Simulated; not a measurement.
**BF3 (boron trifluoride) at 6 levels**

We compute a comparison of 6 runs (UHF/STO-3G, B2PLYP/STO-3G, UB3LYP/STO-3G, MP2/STO-3G, UMP2/STO-3G, CCSDT(Q)/STO-3G) of BF3 (boron trifluoride). 

The calculation is run with an electronic-structure code.

35 further runs of the same task are left out: 2 that didn't finish, 33 set aside as unsound or not needed.

**What is known from experiment.**

Boron trifluoride is a planar molecule of $D_{3h}$ symmetry. A compiled B–F distance, obtained from electron diffraction and infrared data, is $1.313$ Å [8].

Compiled vibrational fundamentals for the isotopologue $^{10}$BF$_3$ are $888\ \mathrm{cm^{-1}}$ for $\nu_1$ ($A_1'$), $718\ \mathrm{cm^{-1}}$ for $\nu_2$ ($A_2''$), $1505\ \mathrm{cm^{-1}}$ for $\nu_3$ ($E'$) and $482\ \mathrm{cm^{-1}}$ for $\nu_4$ ($E'$) [6]. In absolute terms the boron mass matters most for $\nu_3$, which lies some $50\ \mathrm{cm^{-1}}$ lower in the more abundant $^{11}$BF$_3$, whereas $\nu_1$ leaves the boron atom at rest and is almost unaffected. Compared with a static calculation, vibrational averaging lengthens the bond by a few thousandths of an ångström, and anharmonicity places the fundamentals about 1–2 % below the harmonic wavenumbers.

The compiled enthalpy of formation of the gas from the elements is $-271.082\ \mathrm{kcal\,mol^{-1}}$ at 0 K [1] and $-1135.95 \pm 0.8\ \mathrm{kJ\,mol^{-1}}$ at 298.15 K [2]. The standard molar entropy of the gas at 298.15 K is given as $254.12\ \mathrm{J\,mol^{-1}\,K^{-1}}$ [5].

Compiled ionisation energies from ultraviolet photoelectron spectroscopy cover four bands. The first, assigned to $1a_2'$, has an adiabatic energy of $15.57 \pm 0.02$ eV and a vertical energy of $15.95 \pm 0.02$ eV [4]. In the same order, the values are $16.30 \pm 0.01$ and $16.67 \pm 0.01$ eV for $1e''$, $16.92 \pm 0.01$ and $17.14 \pm 0.01$ eV for $3e'$, and $18.98 \pm 0.01$ and $19.13 \pm 0.02$ eV for $1a_2''$ [4]. The assignment of the first three bands is disputed: another study gives them to $3e'$, $1a_2'$ and $1e''$, in that order [4]. The gap between adiabatic and vertical energies narrows from $0.38$ eV in the first band to $0.15$ eV in the last.

Vacuum-ultraviolet absorption was measured with synchrotron radiation on gas enriched in $^{10}$B, at pressures up to 101 kPa; the uncertainty of $\pm 0.25$ nm on each peak reflects the spectrometer resolution [3]. The absorption in this range is very weak. Peaks occur at $137.88$, $139.41$ and $140.76$ nm in one band, and at $154.56$, $157.37$ and $159.95$ nm in a second [3]. A third band has peaks at $193.97$, $195.59$, $197.04$, $198.62$, $200.16$, $201.70$ and $203.37$ nm, tentatively read as a vibrational series of a transition that changes the molecular symmetry [3]. Neighbouring peaks in this band are about $0.05$ eV apart; if the reading is right, they mark vibronic levels, and no single one gives the vertical excitation energy. At shorter wavelengths, earlier work quoted in the same paper found its longest-wavelength distinctive feature at 95 nm, with a peak cross section of 45 Mb [3].

The compiled average dipole polarizability of the ground state is $3.31 \times 10^{-24}\ \mathrm{cm^3}$ [7]. This is well above the usual electronic polarizability, about $2.4 \times 10^{-24}\ \mathrm{cm^3}$, and is unsuited to comparison with a purely electronic result.

Compiled nuclear magnetic resonance data give a $^{19}$F shift of $-131$ ppm relative to CFCl$_3$, a $^{11}$B shift of $10$ ppm relative to Et$_2$O·BF$_3$, and a one-bond $^{11}$B–$^{19}$F coupling of $15$ Hz [9].

Sources

[1] a printed reference work, on thermochemical data of barium, beryllium, bismuth, boron compounds
[2] a printed reference work, on standard thermochemical values of elements and compounds
[3] "High-resolution, vacuum-ultraviolet absorption spectrum of boron trifluoride" (2014, arXiv:1410.4737)
[4] a printed reference work, on ultraviolet photoelectron ionization energies of small molecules
[5] a printed reference work, on thermodynamic functions of common elements and compounds
[6] a printed reference work, on vibrational frequencies of planar XY3 molecules and ions
[7] a printed reference work, on average electric dipole polarizabilities of molecules
[8] a printed reference work, on gas-phase structures of small inorganic molecules
[9] a printed reference work, on NMR chemical shifts and coupling constants of heteronuclei

The runs below aren't set against these values.

## (1) The structure to begin with

BF3 has 4 atoms, charge 0, and is taken as a singlet. SMILES: `FB(F)F`. The F4–B1 distance was set to 2.601 Å, away from the relaxed value. At this shape a bond of the SMILES string is far longer than usual.

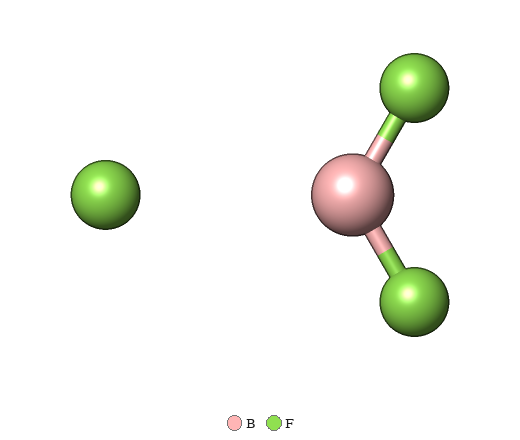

The structure, seen from a chosen angle (boron pink, fluorine green).

## (2) The energy at UHF/STO-3G (run 1)

Contents of job.yaml:

```yaml
crystal:
  periodic: [false, false, false]
  atoms:
    - {symbol: B, position_ang: [0.674363, 1.112192, -0.004430]}
    - {symbol: F, position_ang: [1.974543, 1.084502, 0.009240]}
    - {symbol: F, position_ang: [0.048013, 2.251912, -0.021480]}
    - {symbol: F, position_ang: [-0.674160, -1.112140, 0.004010]}
basis:
  gaussian: {orbitals: STO-3G}
magnetization: {spin_polarized: true, initial_magnetization: 0}
hamiltonian: {xc: hf}
accuracy: high
```

Started as:

```bash
$ dft run job.yaml --threads 1 --pin off --max-ram 2610MiB --events-out events.jsonl --progress --plain --runs-dir runs
```

The program printed:

```text
Warning: RAYON_NUM_THREADS=1 ignored (pool sized by the plan → 1); use --threads N
Functional definition: HF
  name "HF"
  exchange = exact_x
  correlation = 0
336 factors; integrals over basis functions are off by at most 3.9e-8 eV
mean field evaluation 1: about -8652.9999 eV, gradient 2.0e1 eV
mean field evaluation 2: about -8653.0346 eV, gradient 2.0e1 eV
mean field evaluation 4: about -8658.8442 eV, gradient 1.0e1 eV
mean field evaluation 8: about -8661.2925 eV, gradient 2.7e-1 eV
mean field evaluation 16: about -8661.2827 eV, gradient 2.9e-2 eV
mean field evaluation 32: about -8661.2827 eV, gradient 3.0e-8 eV
mean field evaluation 64: about -8665.8782 eV, gradient 1.9e-1 eV
mean field evaluation 96: about -8665.8758 eV, gradient 2.0e-1 eV
mean field evaluation 128: about -8665.7789 eV, gradient 2.6e-2 eV
mean field evaluation 160: about -8654.9631 eV, gradient 3.8e0 eV
mean field evaluation 192: about -8661.2827 eV, gradient 9.4e-7 eV
mean field -8665.96998300 eV, -318.4685228698 hartree, gradient 1.7e-8 eV, S^2 0.967406; 7 other end points of the search recorded, 0 dependent functions left out
reference -8665.96998300 eV, -318.4685228698 hartree; 16, 16 occupied and 4, 4 virtual orbitals, 336 factors
Total energy: -8665.96998300 eV, -318.4685228698 hartree
```

Wall time 0.46 s (1 thread of Arm Neoverse V1, shared host).

## (3) A single-point energy at B2PLYP/STO-3G (run 2)

Contents of input.yaml:

```yaml
crystal:
  periodic: [false, false, false]
  atoms:
    - symbol: B
      position_ang: [0.674363, 1.112192, -0.004430]
    - symbol: F
      position_ang: [1.974543, 1.084502, 0.009240]
    - symbol: F
      position_ang: [0.048013, 2.251912, -0.021480]
    - symbol: F
      position_ang: [-0.674160, -1.112140, 0.004010]
basis:
  gaussian:
    orbitals: STO-3G
hamiltonian:
  xc: {name: B2PLYP}
correlation:
  frozen_orbitals: {B: 1, F: 1}
accuracy: high
```

Started as:

```bash
$ dft run input.yaml --threads 1 --pin off --max-ram 2610MiB --events-out events.jsonl --progress --plain --runs-dir runs
```

The program printed:

```text
Warning: RAYON_NUM_THREADS=1 ignored (pool sized by the plan → 1); use --threads N
Functional definition: B2PLYP
  name "B2PLYP"
  parameter a = 0.53
  parameter c = 0.27
  exchange = (1 - a)*b88_x + a*exact_x
  correlation = (1 - c)*lyp_c + c*(mp2_os + mp2_ss)
336 factors; integrals over basis functions are off by at most 3.9e-8 eV
mean field evaluation 1: about -8676.5844 eV, gradient 2.5e1 eV
mean field evaluation 2: about -8676.5869 eV, gradient 2.5e1 eV
mean field evaluation 4: about -8679.1066 eV, gradient 2.0e1 eV
mean field evaluation 8: about -8683.4063 eV, gradient 1.5e1 eV
mean field evaluation 16: about -8685.2648 eV, gradient 9.5e-9 eV
mean field evaluation 32: about -8657.4592 eV, gradient 2.0e1 eV
mean field -8685.26480304 eV, -319.1775944276 hartree, gradient 3.0e-8 eV, S^2 0.000000; 0 other end points of the search recorded, 0 dependent functions left out; unrestricted orbitals would lower it
4 core orbitals not correlated: weight in the atoms' cores, before any rotation towards them, 1.000 or more for the frozen orbitals, at most 0.000 for the correlated occupied ones
reference -8685.26481546 eV, -319.1775948843 hartree; 12, 12 occupied and 4, 4 virtual orbitals, 336 factors
second order -7.87412475 eV of doubles, -0.00000000 eV of singles
Total energy: -8687.39082914 eV, -319.2557244461 hartree
```

Wall time 1.7 s (1 thread of Arm Neoverse V1, shared host); peak memory 0.095 GiB.

Runs 3 to 5 aren't shown in full; the table further down has their settings and results.

## (4) The energy at CCSDT(Q)/STO-3G (run 6)

Contents of run.yaml:

```yaml
crystal:
  periodic: [false, false, false]
  atoms:
    - {symbol: B, position_ang: [0.674363, 1.112192, -0.004430]}
    - {symbol: F, position_ang: [1.974543, 1.084502, 0.009240]}
    - {symbol: F, position_ang: [0.048013, 2.251912, -0.021480]}
    - {symbol: F, position_ang: [-0.674160, -1.112140, 0.004010]}
basis:
  gaussian: {orbitals: STO-3G}
total_charge: 0
correlation: {method: ccsdt_q, frozen_orbitals: {B: 1, F: 1}}
accuracy: high
scf: {omitted_lower_state_checks: [cluster_reference, increment]}
```

Started as:

```bash
$ dft run run.yaml --threads 1 --pin off --max-ram 2610MiB --events-out events.jsonl --progress --plain --runs-dir runs
```

The program printed:

```text
Warning: RAYON_NUM_THREADS=1 ignored (pool sized by the plan → 1); use --threads N
[... 4 set-up lines as earlier in the session ...]
these checks for a lower state are left out or cut short: cluster_reference, increment
336 factors; integrals over basis functions are off by at most 3.9e-8 eV
mean field evaluation 1: about -8652.9999 eV, gradient 2.9e1 eV
mean field evaluation 2: about -8653.0346 eV, gradient 2.9e1 eV
mean field evaluation 4: about -8658.8442 eV, gradient 1.5e1 eV
mean field evaluation 8: about -8661.2925 eV, gradient 3.8e-1 eV
mean field evaluation 16: about -8661.2827 eV, gradient 1.9e-8 eV
mean field -8661.28270851 eV, -318.2962687095 hartree, gradient 1.9e-8 eV, S^2 0.000000; 1 other end points of the search recorded, 0 dependent functions left out; unrestricted orbitals would lower it
4 core orbitals not correlated: weight in the atoms' cores, before any rotation towards them, 1.000 or more for the frozen orbitals, at most 0.000 for the correlated occupied ones
reference -8661.28270851 eV, -318.2962687095 hartree; 12, 12 occupied and 4, 4 virtual orbitals, 336 factors
second order -5.06992935 eV of doubles, -0.00000000 eV of singles
cycle   1  -4.28072786 eV  change    -1.4e0 eV  update   1.5e-1
cycle   2  -5.24285841 eV  change   -9.6e-1 eV  update   1.1e-1
cycle   3  -5.88143112 eV  change   -6.4e-1 eV  update   8.7e-2
cycle   4  -6.32639197 eV  change   -4.4e-1 eV  update   6.6e-2
cycle   5  -7.48737442 eV  change    -1.2e0 eV  update   4.9e-2
cycle   6  -7.27071454 eV  change    2.2e-1 eV  update   7.9e-3
cycle   7  -7.32447985 eV  change   -5.4e-2 eV  update   6.6e-3
cycle   8  -7.40445845 eV  change   -8.0e-2 eV  update   3.3e-3
cycle   9  -7.38526832 eV  change    1.9e-2 eV  update   2.0e-3
cycle  10  -7.37746832 eV  change    7.8e-3 eV  update   7.7e-4
cycle  11  -7.37487284 eV  change    2.6e-3 eV  update   2.6e-4
cycle  12  -7.37566763 eV  change   -7.9e-4 eV  update   1.5e-4
cycle  13  -7.37551271 eV  change    1.5e-4 eV  update   1.1e-4
cycle  14  -7.37529737 eV  change    2.2e-4 eV  update   7.9e-5
cycle  15  -7.37533918 eV  change   -4.2e-5 eV  update   4.5e-5
cycle  16  -7.37531153 eV  change    2.8e-5 eV  update   1.8e-5
cycle  17  -7.37530014 eV  change    1.1e-5 eV  update   8.6e-6
cycle  18  -7.37530298 eV  change   -2.8e-6 eV  update   3.9e-6
cycle  19  -7.37530692 eV  change   -3.9e-6 eV  update   2.5e-6
cycle  20  -7.37530540 eV  change    1.5e-6 eV  update   1.5e-6
cycle  21  -7.37530514 eV  change    2.6e-7 eV  update   1.0e-6
cycle  22  -7.37530697 eV  change   -1.8e-6 eV  update   6.6e-7
cycle  23  -7.37530842 eV  change   -1.4e-6 eV  update   4.6e-7
cycle  24  -7.37530693 eV  change    1.5e-6 eV  update   4.5e-7
cycle  25  -7.37530896 eV  change   -2.0e-6 eV  update   5.5e-7
cycle  26  -7.37531042 eV  change   -1.5e-6 eV  update   4.6e-7
cycle  27  -7.37531368 eV  change   -3.3e-6 eV  update   4.0e-7
cycle  28  -7.37531729 eV  change   -3.6e-6 eV  update   3.6e-7
cycle  29  -7.37531672 eV  change    5.7e-7 eV  update   3.9e-7
cycle  30  -7.37531466 eV  change    2.1e-6 eV  update   3.5e-7
cycle  31  -7.37531511 eV  change   -4.5e-7 eV  update   2.3e-7
cycle  32  -7.37531389 eV  change    1.2e-6 eV  update   1.8e-7
cycle  33  -7.37531318 eV  change    7.1e-7 eV  update   1.2e-7
cycle  34  -7.37531299 eV  change    1.9e-7 eV  update   7.3e-8
cycle  35  -7.37531295 eV  change    3.8e-8 eV  update   4.4e-8
cycle  36  -7.37531297 eV  change   -1.6e-8 eV  update   2.9e-8
cycle  37  -7.37531298 eV  change   -1.3e-8 eV  update   1.8e-8
cycle  38  -7.37531300 eV  change   -1.4e-8 eV  update   1.0e-8
cycle  39  -7.37531301 eV  change   -1.1e-8 eV  update   5.5e-9
cycle  40  -7.37531301 eV  change   9.4e-10 eV  update   1.7e-9
cycle  41  -7.37531300 eV  change    2.6e-9 eV  update  8.9e-10
cycle  42  -7.37531300 eV  change    2.3e-9 eV  update  6.1e-10
perturbative correction -0.02541849 eV, -0.0009341121 hartree
WARN: these amplitudes may be one of several solutions (largest doubles amplitude 0.69, level shift 11.65 eV)
Total energy: -8668.68344000 eV, -318.5682405753 hartree
Checks for a lower state left out: cluster_reference, increment
```

Run time: 0.95 s. Hardware: 1 thread of Arm Neoverse V1, shared host.

## (5) The series

| run | level | frozen core orbitals | energy (Eh) | wall time |
| --- | --- | --- | --- | --- |
| 1 | UHF/STO-3G | – | -318.468523 | 0.46 s |
| 2 | B2PLYP/STO-3G | 4 | -319.255724 | 1.7 s |
| 3 | UB3LYP/STO-3G | – | -319.621926 | 4.5 s |
| 4 | MP2/STO-3G | 4 | -318.482585 | 0.18 s |
| 5 | UMP2/STO-3G | 4 | -318.540546 | 0.61 s |
| 6 | CCSDT(Q)/STO-3G | 4 | -318.568241 | 0.95 s |

## (6) Results

```
                                          quantity          value
                               run 6: total energy  -318.56824 Eh
run 6: correlation energy (4 core orbitals frozen)     -272.0 mEh
                              run 6: T1 diagnostic          0.030
```

**Reading.** Below the UHF energy at the same shape and in the same basis (STO-3G): MP2 -14.1 mEh; UMP2 -72.0 mEh; CCSDT(Q) -99.7 mEh. Some of these start from another determinant than that one, so these aren't their correlation energies. Totals of different functionals can't be ranked against each other. In runs 2, 4, 6 the log says that unrestricted orbitals would lower the reference, so the values rest on an unstable closed-shell determinant (other closed-shell runs at this shape may share the fault). In runs 1, 2, 3, 4, 5, 6 the basis is minimal, so the values are rough. Spin contamination of the reference: run 1 ⟨S²⟩ = 0.97, run 5 ⟨S²⟩ = 0.97, run 3 ⟨S²⟩ = 0.75. Where it is this large, the reference is a mixture of spin states, and values that rest on it are in doubt. All runs together took 8.4 s, the longest 4.5 s.
